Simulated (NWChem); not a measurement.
# One shape, several levels: doublet [SO3]−

Aim: a comparison of 6 runs (UHF/3-21G, UB3LYP/6-31G*, UB3LYP/6-311+G**, UM06-2X/6-311+G**, USVWN5/6-311+G**, UMP2/6-311+G**) of doublet [SO3]−. 

The calculation is run with NWChem 7.3.0.

31 further runs of the same task are left out: 5 that didn't finish, 26 set aside as unsound or not needed. Runs told in other sessions of the task aren't counted.

**What is known from experiment.**

Sulfur trioxide, SO₃, free molecule

The free SO₃ molecule is planar with D₃h symmetry, its three equivalent S–O bonds having strong multiple-bond character and a length of 1.4198 Å from infrared spectroscopy, a compiled value [8]. Removing one oxygen atom to leave SO₂ takes 342.7 kJ/mol in a reference compilation [7]. A static well depth exceeds the zero-kelvin dissociation energy by roughly 14 kJ/mol, the zero-point energy lost when the bond breaks.

For formation of the gas from the elements, reference works give enthalpies of −94.6 kcal/mol at 298.16 K [1], −94.39 kcal/mol at 298.15 K [2] and −395.4 kJ/mol [3]; these agree to within about 1 kJ/mol. The compiled standard molar entropy of the gas is 256.65 J/(mol K) at 298.15 K [4].

The electrons are firmly held, with a compiled first ionisation energy of 12.82 eV [6]. The oxygen atoms are only weakly basic: the compiled proton affinity is 588.3 kJ/mol [5], well below that of water.

The asymmetric stretch ν₃ is represented by an infrared band at 1396 cm⁻¹, assigned to SO₃ in an SO₂-containing mixed ice irradiated with soft X-rays at 50 K [9]. The same table also lists the band for unirradiated ice at 90 K [9], which makes its assignment to an irradiation product uncertain. It belongs in any case to a molecule in ice, and is a poor reference for the free molecule.

Sources

[1] a printed reference work, on thermodynamic properties and molecular dipole moments tables
[2] a printed reference work, on heats and free energies of formation of compounds
[3] a printed reference work, on standard thermodynamic properties of inorganic and organic substances
[4] a printed reference work, on thermochemical data of inorganic oxides and sulfates
[5] a printed reference work, on gas-phase proton affinities of small molecules
[6] a printed reference work, on ionisation energies of gas-phase atoms and small molecules
[7] a printed reference work, on melting points, boiling points and bond dissociation energies
[8] a printed reference work, on gas-phase molecular structures of inorganic molecules
[9] "The effect of broadband soft X-rays in SO2-containing ices: Implication on the photochemistry of ices towards young stellar objects" (2015, arXiv:1509.00237)

The runs below aren't set against these values.

**1. Starting point**

[SO3]−: 4 atoms, total charge -1, spin state doublet. SMILES of the parent species: `O=S(=O)=O`. The coordinates come from a PBE0-D4/def2-TZVP relaxation. That shape belongs to the parent species and isn't relaxed for this state.

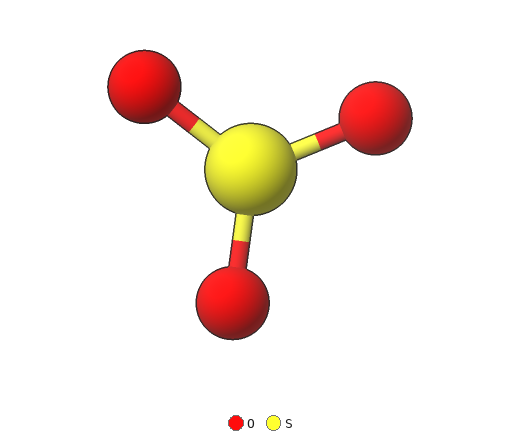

Viewed from a chosen angle; oxygen red, sulfur yellow.

**2. A single-point energy at UHF/3-21G (run 1)**

File run.nw:

```
start run
title "O3S hf"
memory total 2200 mb
charge -1

geometry units angstroms noautosym nocenter noautoz
  O    -1.121570   -0.684610    0.536720
  S     0.000010   -0.000030   -0.000040
  O     1.308940   -0.327680    0.440460
  O    -0.187380    1.012320   -0.977150
end

basis spherical bse
  * library 3-21G
end

scf
  nopen 1
  uhf
  thresh 1e-08
  maxiter 80
  print medium
end

task scf energy
```

Started as:

```bash
nwchem run.nw > run.out
```

What it wrote:

```text
[...]
  functions       =    40
[...]
  wavefunction    = UHF
[...]
         Total SCF energy =   -618.562985976345
      One electron energy =  -1231.891563819800
      Two electron energy =    428.839610121719
 Nuclear repulsion energy =    184.488967721736
                       Sz =      0.5000
                 Sz(Sz+1) =      0.7500
                      S^2 =      0.7606
[...]
```

Run time: 1.1 s. Hardware: 1 thread of AMD EPYC 9R45 (Zen 5), shared host; peak memory 0.1 GiB.

**3. The energy at UB3LYP/6-31G(d) (spherical functions) (run 2)**

File run.py:

```python
from ase import Atoms
from ase.calculators.nwchem import NWChem

system = Atoms('OSOO', positions=[
    [-1.121570, -0.684610, 0.536720],
    [0.000010, -0.000030, -0.000040],
    [1.308940, -0.327680, 0.440460],
    [-0.187380, 1.012320, -0.977150],
])

calc = NWChem(
    label='o3s',
    theory='dft',
    memory='2200 mb',
    basis='6-31G*',
    basispar='spherical bse',
    charge=-1,
    dft={'xc': 'b3lyp', 'mult': '2', 'grid': 'xfine', 'convergence': 'energy 1e-08', 'iterations': '100', 'mulliken': None},
    task='energy',
)
system.calc = calc

print("Total energy (eV):", round(system.get_potential_energy(), 6))
```

Started as:

```bash
export ASE_NWCHEM_COMMAND="nwchem PREFIX.nwi > PREFIX.nwo"
python run.py
```

What it wrote:

```text
Total energy (eV): -16972.420844
```

The calculator wrote o3s.nwi:

```
title "o3s"

permanent_dir o3s

scratch_dir o3s

start o3s

geometry units angstrom nocenter noautosym noautoz
  O  -1.1215700000000000e+00 -6.8461000000000005e-01 5.3671999999999997e-01
  S  1.0000000000000001e-05 -3.0000000000000001e-05 -4.0000000000000003e-05
  O  1.3089400000000000e+00 -3.2768000000000003e-01 4.4046000000000002e-01
  O  -1.8737999999999999e-01 1.0123200000000001e+00 -9.7714999999999996e-01
end

charge -1

memory 2200 mb

basis spherical bse noprint
   * library 6-31G*
end

dft
  xc b3lyp
  mult 2
  grid xfine
  convergence energy 1e-08
  iterations 100
  mulliken
end

task dft energy
```

o3s.nwo:

```text
Northwest Computational Chemistry Package (NWChem) 7.3.0
             --------------------------------------------------------

           Job information
           ---------------

    nwchem branch   = 7.3.0
    use scalapack   = T
    input           = o3s.nwi
    prefix          = o3s.
    data base       = o3s/o3s.db
    status          = startup
    nproc           =        1

           Memory information
           ------------------

[... 5 lines left out ...]
    hardfail = no
[... 36 lines left out ...]
            Nuclear Dipole moment (a.u.)
[... 71 lines left out ...]
          Convergence on density requested:  1.00D-05
[... 26 lines left out ...]
          Convergence aids based upon iterative change in
[... 31 lines left out ...]
 2-e energy   =     439.190668
[... 53 lines left out ...]
           Coulomb energy =      480.908645379879
[... 432 lines left out ...]
                     DFT Final Beta Molecular Orbital Analysis
[... 510 lines left out ...]
     Multipole analysis of the density
     ---------------------------------

     L   x y z        total         alpha         beta         nuclear
     -   - - -        -----         -----         ----         -------
     0   0 0 0     -1.000000    -21.000000    -20.000000     40.000000

     1   1 0 0     -0.000080     -0.000254      0.000023      0.000151
[... 8 lines of this table left out ...]
     2   0 0 2    -24.056918    -33.625482    -31.481406     41.049970

 Task  times  cpu:        6.4s     wall:        6.4s
 Total times  cpu:        6.4s     wall:        6.4s
```

It took 7.2 s on 1 thread of AMD EPYC 9R45 (Zen 5), shared host; peak memory 0.12 GiB.

**4. The energy at UB3LYP/6-311+G(d,p) (run 3)**

File sp.xyz:

```xyz
4
O3S
O     -1.121570    -0.684610     0.536720
S      0.000010    -0.000030    -0.000040
O      1.308940    -0.327680     0.440460
O     -0.187380     1.012320    -0.977150
```

File run.py:

```python
from ase.io import read
from ase.calculators.nwchem import NWChem

system = read('sp.xyz')

calc = NWChem(
    label='sp',
    theory='dft',
    memory='2200 mb',
    basis='6-311+G**',
    basispar='spherical bse',
    charge=-1,
    dft={'xc': 'b3lyp', 'mult': '2', 'grid': 'fine', 'convergence': 'energy 1e-08', 'iterations': '100', 'mulliken': None},
    task='energy',
)
system.calc = calc

print("Total energy (eV):", round(system.get_potential_energy(), 6))
```

Started as:

```bash
export ASE_NWCHEM_COMMAND="nwchem PREFIX.nwi > PREFIX.nwo"
python run.py
```

What it wrote:

```text
Total energy (eV): -16976.625704
```

The calculator wrote sp.nwi:

```
title "sp"

permanent_dir sp

scratch_dir sp

start sp

geometry units angstrom nocenter noautosym noautoz
  O  -1.1215700000000000e+00 -6.8461000000000005e-01 5.3671999999999997e-01
  S  1.0000000000000001e-05 -3.0000000000000001e-05 -4.0000000000000003e-05
  O  1.3089400000000000e+00 -3.2768000000000003e-01 4.4046000000000002e-01
  O  -1.8737999999999999e-01 1.0123200000000001e+00 -9.7714999999999996e-01
end

charge -1

memory 2200 mb

basis spherical bse noprint
   * library 6-311+G**
end

dft
  xc b3lyp
  mult 2
  grid fine
  convergence energy 1e-08
  iterations 100
  mulliken
end

task dft energy
```

sp.nwo:

```text
Northwest Computational Chemistry Package (NWChem) 7.3.0
             --------------------------------------------------------

           Job information
           ---------------

    nwchem branch   = 7.3.0
    use scalapack   = T
    input           = sp.nwi
    prefix          = sp.
    data base       = sp/sp.db
    status          = startup
    nproc           =        1

           Memory information
           ------------------

[... 5 lines left out ...]
    hardfail = no
[... 36 lines left out ...]
            Nuclear Dipole moment (a.u.)
[... 71 lines left out ...]
          Convergence on density requested:  1.00D-05
[... 26 lines left out ...]
          Convergence aids based upon iterative change in
[... 31 lines left out ...]
 2-e energy   =     438.918673
[... 55 lines left out ...]
           Coulomb energy =      477.558228951560
[... 695 lines left out ...]
                     DFT Final Beta Molecular Orbital Analysis
[... 789 lines left out ...]
     Multipole analysis of the density
     ---------------------------------

     L   x y z        total         alpha         beta         nuclear
     -   - - -        -----         -----         ----         -------
     0   0 0 0     -1.000000    -21.000000    -20.000000     40.000000

     1   1 0 0      0.000007     -0.000120     -0.000024      0.000151
[... 8 lines of this table left out ...]
     2   0 0 2    -28.852550    -38.077119    -31.825400     41.049970

 Task  times  cpu:        9.9s     wall:        9.9s
 Total times  cpu:        9.9s     wall:        9.9s
```

Wall time 11 s (1 thread of AMD EPYC 9R45 (Zen 5), shared host); peak memory 0.11 GiB.

Runs 4 to 5 aren't shown in full; the table further down has their settings and results.

**5. The energy at UMP2/6-311+G(d,p) (run 6)**

File run.py:

```python
from ase import Atoms
from ase.calculators.nwchem import NWChem

molecule = Atoms(['O', 'S', 'O', 'O'], positions=[
    [-1.121570, -0.684610, 0.536720],
    [0.000010, -0.000030, -0.000040],
    [1.308940, -0.327680, 0.440460],
    [-0.187380, 1.012320, -0.977150],
])

calc = NWChem(
    label='struct',
    theory='mp2',
    memory='2200 mb',
    basis='6-311+G**',
    basispar='spherical bse',
    charge=-1,
    scf={'nopen': '1', 'uhf': None, 'thresh': '1e-08', 'maxiter': '80'},
    mp2={'freeze': 'core 8', 'tight': None},
    task='energy',
)
molecule.calc = calc

print(f"energy = {molecule.get_potential_energy():.6f} eV")
```

Started as:

```bash
export ASE_NWCHEM_COMMAND="nwchem PREFIX.nwi > PREFIX.nwo"
python run.py
```

What it wrote:

```text
energy = -16947.198814 eV
```

The calculator wrote struct.nwi:

```
title "struct"

permanent_dir struct

scratch_dir struct

start struct

geometry units angstrom nocenter noautosym noautoz
  O  -1.1215700000000000e+00 -6.8461000000000005e-01 5.3671999999999997e-01
  S  1.0000000000000001e-05 -3.0000000000000001e-05 -4.0000000000000003e-05
  O  1.3089400000000000e+00 -3.2768000000000003e-01 4.4046000000000002e-01
  O  -1.8737999999999999e-01 1.0123200000000001e+00 -9.7714999999999996e-01
end

charge -1

memory 2200 mb

basis spherical bse noprint
   * library 6-311+G**
end

scf
  nopen 1
  uhf
  thresh 1e-08
  maxiter 80
end
mp2
  freeze core 8
  tight
end

task mp2 energy
```

struct.nwo:

```text
Northwest Computational Chemistry Package (NWChem) 7.3.0
             --------------------------------------------------------

           Job information
           ---------------

    nwchem branch   = 7.3.0
    use scalapack   = T
    input           = struct.nwi
    prefix          = struct.
    data base       = struct/struct.db
    status          = startup
    nproc           =        1

           Memory information
           ------------------

[... 5 lines left out ...]
    hardfail = no
[... 36 lines left out ...]
            Nuclear Dipole moment (a.u.)
[... 76 lines left out ...]
 2-e energy   =     438.918673
[... 21 lines left out ...]
  ga_iter_lsolve: convergence stagnant ... aborting solve
[... 13 lines left out ...]
      One electron energy =  -1234.757126637447
[... 9 lines left out ...]
          Final alpha eigenvalues
[... 265 lines left out ...]
                     UHF Final Beta Molecular Orbital Analysis
[... 305 lines left out ...]
          ---------------------------------------------------
                    Spin Component Scaled (SCS) MP2
          Same spin pairs                     -0.210179892343
          Same spin scaling factor             0.333333333333
          Opposite spin pairs                 -0.528852325681
          Opposite spin scaling fact.          1.200000000000
          SCS-MP2 correlation energy          -0.704682754931
          Total SCS-MP2 energy              -622.763724811741
          ---------------------------------------------------

 -----------------------
 Task  times  cpu:       46.1s     wall:       46.1s
 Total times  cpu:       46.1s     wall:       46.1s
```

Run time: 47 s. Hardware: 1 thread of AMD EPYC 9R45 (Zen 5), shared host; peak memory 0.27 GiB.

**6. Overview of the runs**

```tsv
run	level	iteration cap	module	energy (Eh)	HOMO energy (eV)	LUMO energy (eV)	⟨S²⟩	wall time
1	UHF/3-21G	80	scf	-618.562986	-0.88	10.41	0.761	1.1 s
2	UB3LYP/6-31G* (spherical functions)	100	dft	-623.724967	3.71	5.40	0.753	7.2 s
3	UB3LYP/6-311+G**	100	dft	-623.879493	1.40	3.14	0.753	11 s
4	UM06-2X/6-311+G**	100	dft	-623.748626	0.68	3.07	0.752	15 s
5	USVWN5/6-311+G**	100	dft	-620.961956	1.88	2.40	0.751	7.2 s
6	UMP2/6-311+G**	80	mp2	-622.798074	-1.16	5.78	0.759	47 s
```

**7. Summary of results**

| quantity | value |
| --- | --- |
| run 6: total energy | -622.79807 Eh |
| run 6: HOMO energy (Hartree–Fock orbitals) (highest over α and β) | -1.16 eV |
| run 6: LUMO energy (Hartree–Fock orbitals) (lowest over α and β) | 5.78 eV |
| run 6: correlation energy (8 core orbitals frozen) | -739.0 mEh |
| run 6: ⟨S²⟩ of the reference determinant | 0.759 |

What this shows: Totals of different functionals can't be ranked against each other. In runs 2, 3, 4, 5 the HOMO lies above zero, from self-interaction, a short basis or an electron that isn't bound. All runs together took 88 s, the longest 47 s.
